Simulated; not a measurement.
# HNO2 (nitrous acid): levels of theory compared

We compute a comparison of 5 runs (BLYP/STO-3G, SVWN5/STO-3G, UB3LYP/STO-3G, UMP2/STO-3G, CCSD(T)/STO-3G) of HNO2 (nitrous acid). 

The calculation is run with an electronic-structure code.

54 further runs of the same task are left out: 1 that didn't finish, 53 set aside as unsound or not needed.

**What is known from experiment.**

Nitrous acid has planar trans and cis conformers, which need separate calculations. For the ideal gas at 0 K, a reference work gives formation enthalpies from the elements of $-17.37 \pm 0.32$ kcal/mol (trans) and $-16.85 \pm 0.32$ kcal/mol (cis) [1]. Another compilation gives $-78.66$ and $-76.57$ kJ/mol, respectively, for the gas [2]; these fit room temperature rather than 0 K, since the thermal shift makes the formation enthalpy more negative by roughly 6 kJ/mol. Both place trans lower, by $0.52$ kcal/mol [1] and $2.09$ kJ/mol [2]. Zero-point energy makes the 0 K formation enthalpies less negative than static reaction energies, by roughly 5 kcal/mol. The total dipole moment of the gas-phase cis conformer is compiled as $1.423$ D [4].

Infrared spectra were taken at 11 K in solid argon, on material sublimed from electron-irradiated ice and redeposited with the argon; both conformers were identified by comparison with literature band positions [3]. The trans lines include the O–H stretch at $3568.4$ cm$^{-1}$, the N=O stretch at $1688.1$ cm$^{-1}$ and, as the lower member of a close pair, the N–O–H bend at $1263.8$ cm$^{-1}$ [3]. For cis, the N=O stretch lies at $1632.8$ cm$^{-1}$ and the N–O stretch at $850.2$ cm$^{-1}$ [3]. These are anharmonic fundamentals of a molecule held in a matrix. A harmonic calculation should place the O–H stretch higher, by roughly 200 cm$^{-1}$, mostly through anharmonicity, with a smaller contribution from the lowering of this mode by argon.

Sources

[1] a printed reference work, on enthalpies of formation of small gas molecules
[2] a printed reference work, on thermochemical data and chemical exergy of inorganic compounds
[3] "VIZSLA -- Versatile Ice Zigzag Sublimation Setup for Laboratory Astrochemistry" (2021, arXiv:2107.00445)
[4] a printed reference work, on electric dipole moments of small molecules

The runs below aren't set against these values.

## Step 1: Starting point

HNO2: 4 atoms, total charge 0, spin state singlet. As SMILES, `O=NO`. The O3–N2 distance was set to 3.481 Å, away from the relaxed value. At this shape a bond of the SMILES string is far longer than usual.

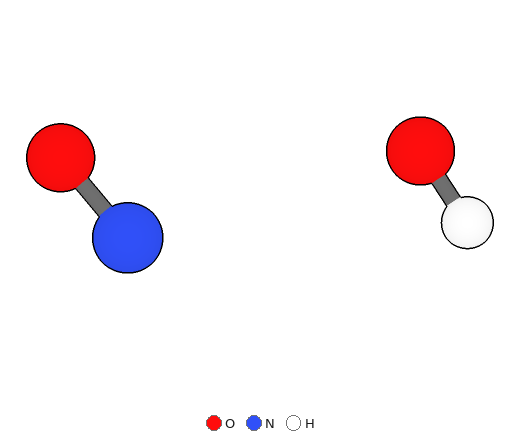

Viewed from a chosen angle; oxygen red, nitrogen blue, hydrogen white.

## Step 2: The energy at BLYP/STO-3G (run 1)

in.yaml reads:

```yaml
basis:
  gaussian: {orbitals: STO-3G}
crystal:
  periodic: [false, false, false]
  atoms:
    - {symbol: O, position_ang: [1.439552, -1.195283, 2.810246]}
    - {symbol: "N", position_ang: [1.334162, -1.652393, 1.726216]}
    - {symbol: O, position_ang: [-0.357270, 0.415910, -0.505360]}
    - {symbol: H, position_ang: [-0.386730, -0.050180, -1.353230]}
hamiltonian: {xc: {name: BLYP}}
accuracy: high
```

Run with:

```bash
$ dft run in.yaml --threads 1 --pin off --max-ram 2610MiB --events-out events.jsonl --progress --plain --runs-dir runs
```

Standard output:

```text
Warning: RAYON_NUM_THREADS=1 ignored (pool sized by the plan → 1); use --threads N
Functional definition: BLYP
  name "BLYP"
  parameter beta = 0.0042
  parameter a = 0.04918
  parameter b = 0.132
  parameter c = 0.2533
  parameter d = 0.349
  exchange = b88_x(beta = beta)
  correlation = lyp_c(a = a, b = b, c = c, d = d)
241 factors; integrals over basis functions are off by at most 2.3e-8 eV
mean field evaluation 1: about -5500.8643 eV, gradient 3.5e1 eV
mean field evaluation 2: about -5095.9233 eV, gradient 1.1e2 eV
mean field evaluation 4: about -5374.2718 eV, gradient 6.8e1 eV
mean field evaluation 8: about -5515.6891 eV, gradient 1.4e-1 eV
mean field evaluation 16: about -5515.6494 eV, gradient 5.8e-8 eV
mean field evaluation 32: about -5515.6229 eV, gradient 1.6e-1 eV
mean field -5515.64940392 eV, -202.6963769527 hartree, gradient 5.8e-8 eV, S^2 0.000000; 4 other end points of the search recorded, 0 dependent functions left out
reference -5515.64943656 eV, -202.6963781521 hartree; 12, 12 occupied and 4, 4 virtual orbitals, 241 factors
Total energy: -5515.64943656 eV, -202.6963781521 hartree
```

It took 1.2 s on 1 thread of Intel Xeon Platinum 8559C (Emerald Rapids), shared host.

## Step 3: A single-point energy at SVWN5/STO-3G (run 2)

molecule.yaml reads:

```yaml
basis:
  gaussian:
    orbitals: STO-3G
crystal:
  periodic: [false, false, false]
  atoms:
    - {symbol: O, position_ang: [1.439552, -1.195283, 2.810246]}
    - {symbol: "N", position_ang: [1.334162, -1.652393, 1.726216]}
    - {symbol: O, position_ang: [-0.357270, 0.415910, -0.505360]}
    - {symbol: H, position_ang: [-0.386730, -0.050180, -1.353230]}
accuracy: high
magnetization:
  spin_polarized: false
  initial_magnetization: 0
hamiltonian:
  xc: {name: SVWN5}
```

Run with:

```bash
$ dft run molecule.yaml --threads 1 --pin off --max-ram 2610MiB --events-out events.jsonl --progress --plain --runs-dir runs
```

Standard output:

```text
Warning: RAYON_NUM_THREADS=1 ignored (pool sized by the plan → 1); use --threads N
Functional definition: SVWN5
  name "SVWN5"
  exchange = slater_x
  correlation = vwn5_c
241 factors; integrals over basis functions are off by at most 2.3e-8 eV
mean field evaluation 1: about -5459.7985 eV, gradient 3.6e1 eV
mean field evaluation 2: about -5055.2345 eV, gradient 1.1e2 eV
mean field evaluation 4: about -5333.9726 eV, gradient 6.7e1 eV
mean field evaluation 8: about -5474.9664 eV, gradient 1.5e-1 eV
mean field evaluation 16: about -5474.9254 eV, gradient 3.7e-8 eV
mean field evaluation 32: about -5474.8997 eV, gradient 1.5e-1 eV
mean field -5474.92535501 eV, -201.1997957588 hartree, gradient 3.7e-8 eV, S^2 0.000000; 4 other end points of the search recorded, 0 dependent functions left out
reference -5474.92535640 eV, -201.1997958100 hartree; 12, 12 occupied and 4, 4 virtual orbitals, 241 factors
Total energy: -5474.92535640 eV, -201.1997958100 hartree
```

Run time: 0.62 s. Hardware: 1 thread of Intel Xeon Platinum 8559C (Emerald Rapids), shared host.

Runs 3 to 4 aren't shown in full; the table further down has their settings and results.

## Step 4: The energy at CCSD(T)/STO-3G (run 5)

input.yaml reads:

```yaml
crystal:
  periodic: [false, false, false]
  atoms:
    - {symbol: O, position_ang: [1.439552, -1.195283, 2.810246]}
    - {symbol: N, position_ang: [1.334162, -1.652393, 1.726216]}
    - {symbol: O, position_ang: [-0.357270, 0.415910, -0.505360]}
    - {symbol: H, position_ang: [-0.386730, -0.050180, -1.353230]}
basis:
  gaussian:
    orbitals: STO-3G
correlation:
  method: ccsd_t
  frozen_orbitals: {H: 0, "N": 1, O: 1}
accuracy: high
scf:
  omitted_lower_state_checks: [cluster_reference, increment]
```

Run with:

```bash
$ dft run input.yaml --threads 1 --pin off --max-ram 2610MiB --events-out events.jsonl --progress --plain --runs-dir runs
```

Standard output:

```text
Warning: RAYON_NUM_THREADS=1 ignored (pool sized by the plan → 1); use --threads N
[... 14 lines left out ...]
3 core orbitals not correlated: weight in the atoms' cores, before any rotation towards them, 1.000 or more for the frozen orbitals, at most 0.000 for the correlated occupied ones
[... 57 lines left out ...]
WARN: these amplitudes may be one of several solutions (largest doubles amplitude 0.92, level shift 20.17 eV)
Total energy: -5499.00188024 eV, -202.0845917416 hartree
Checks for a lower state left out: cluster_reference, increment
```

Run time: 0.18 s. Hardware: 1 thread of Intel Xeon Platinum 8559C (Emerald Rapids), shared host.

## Step 5: Overview of the runs

```tsv
run	level	frozen core orbitals	energy (Eh)	wall time
1	BLYP/STO-3G	–	-202.696378	1.2 s
2	SVWN5/STO-3G	–	-201.199796	0.62 s
3	UB3LYP/STO-3G	–	-202.784818	18 s
4	UMP2/STO-3G	3	-201.997626	0.46 s
5	CCSD(T)/STO-3G	3	-202.084592	0.18 s
```

## Step 6: What came out

| quantity | value |
| --- | --- |
| run 5: total energy | -202.08459 Eh |
| run 5: correlation energy (3 core orbitals frozen) | -488.6 mEh |
| run 5: (T) correction | -56.62 mEh |
| run 5: T1 diagnostic | 0.026 |

Totals of different functionals can't be ranked against each other. In run 5 the log says that unrestricted orbitals would lower the reference, so the values rest on an unstable closed-shell determinant (other closed-shell runs at this shape may share the fault). In runs 1, 2, 3, 4, 5 the basis is minimal, so the values are rough. In runs 1, 2, 5 a closed-shell determinant meets a far-stretched bond, which it describes badly. Spin contamination of the reference: run 4 ⟨S²⟩ = 1.35, run 3 ⟨S²⟩ = 1.00. Where it is this large, the reference is a mixture of spin states, and values that rest on it are in doubt. All runs together took 20 s, the longest 18 s.
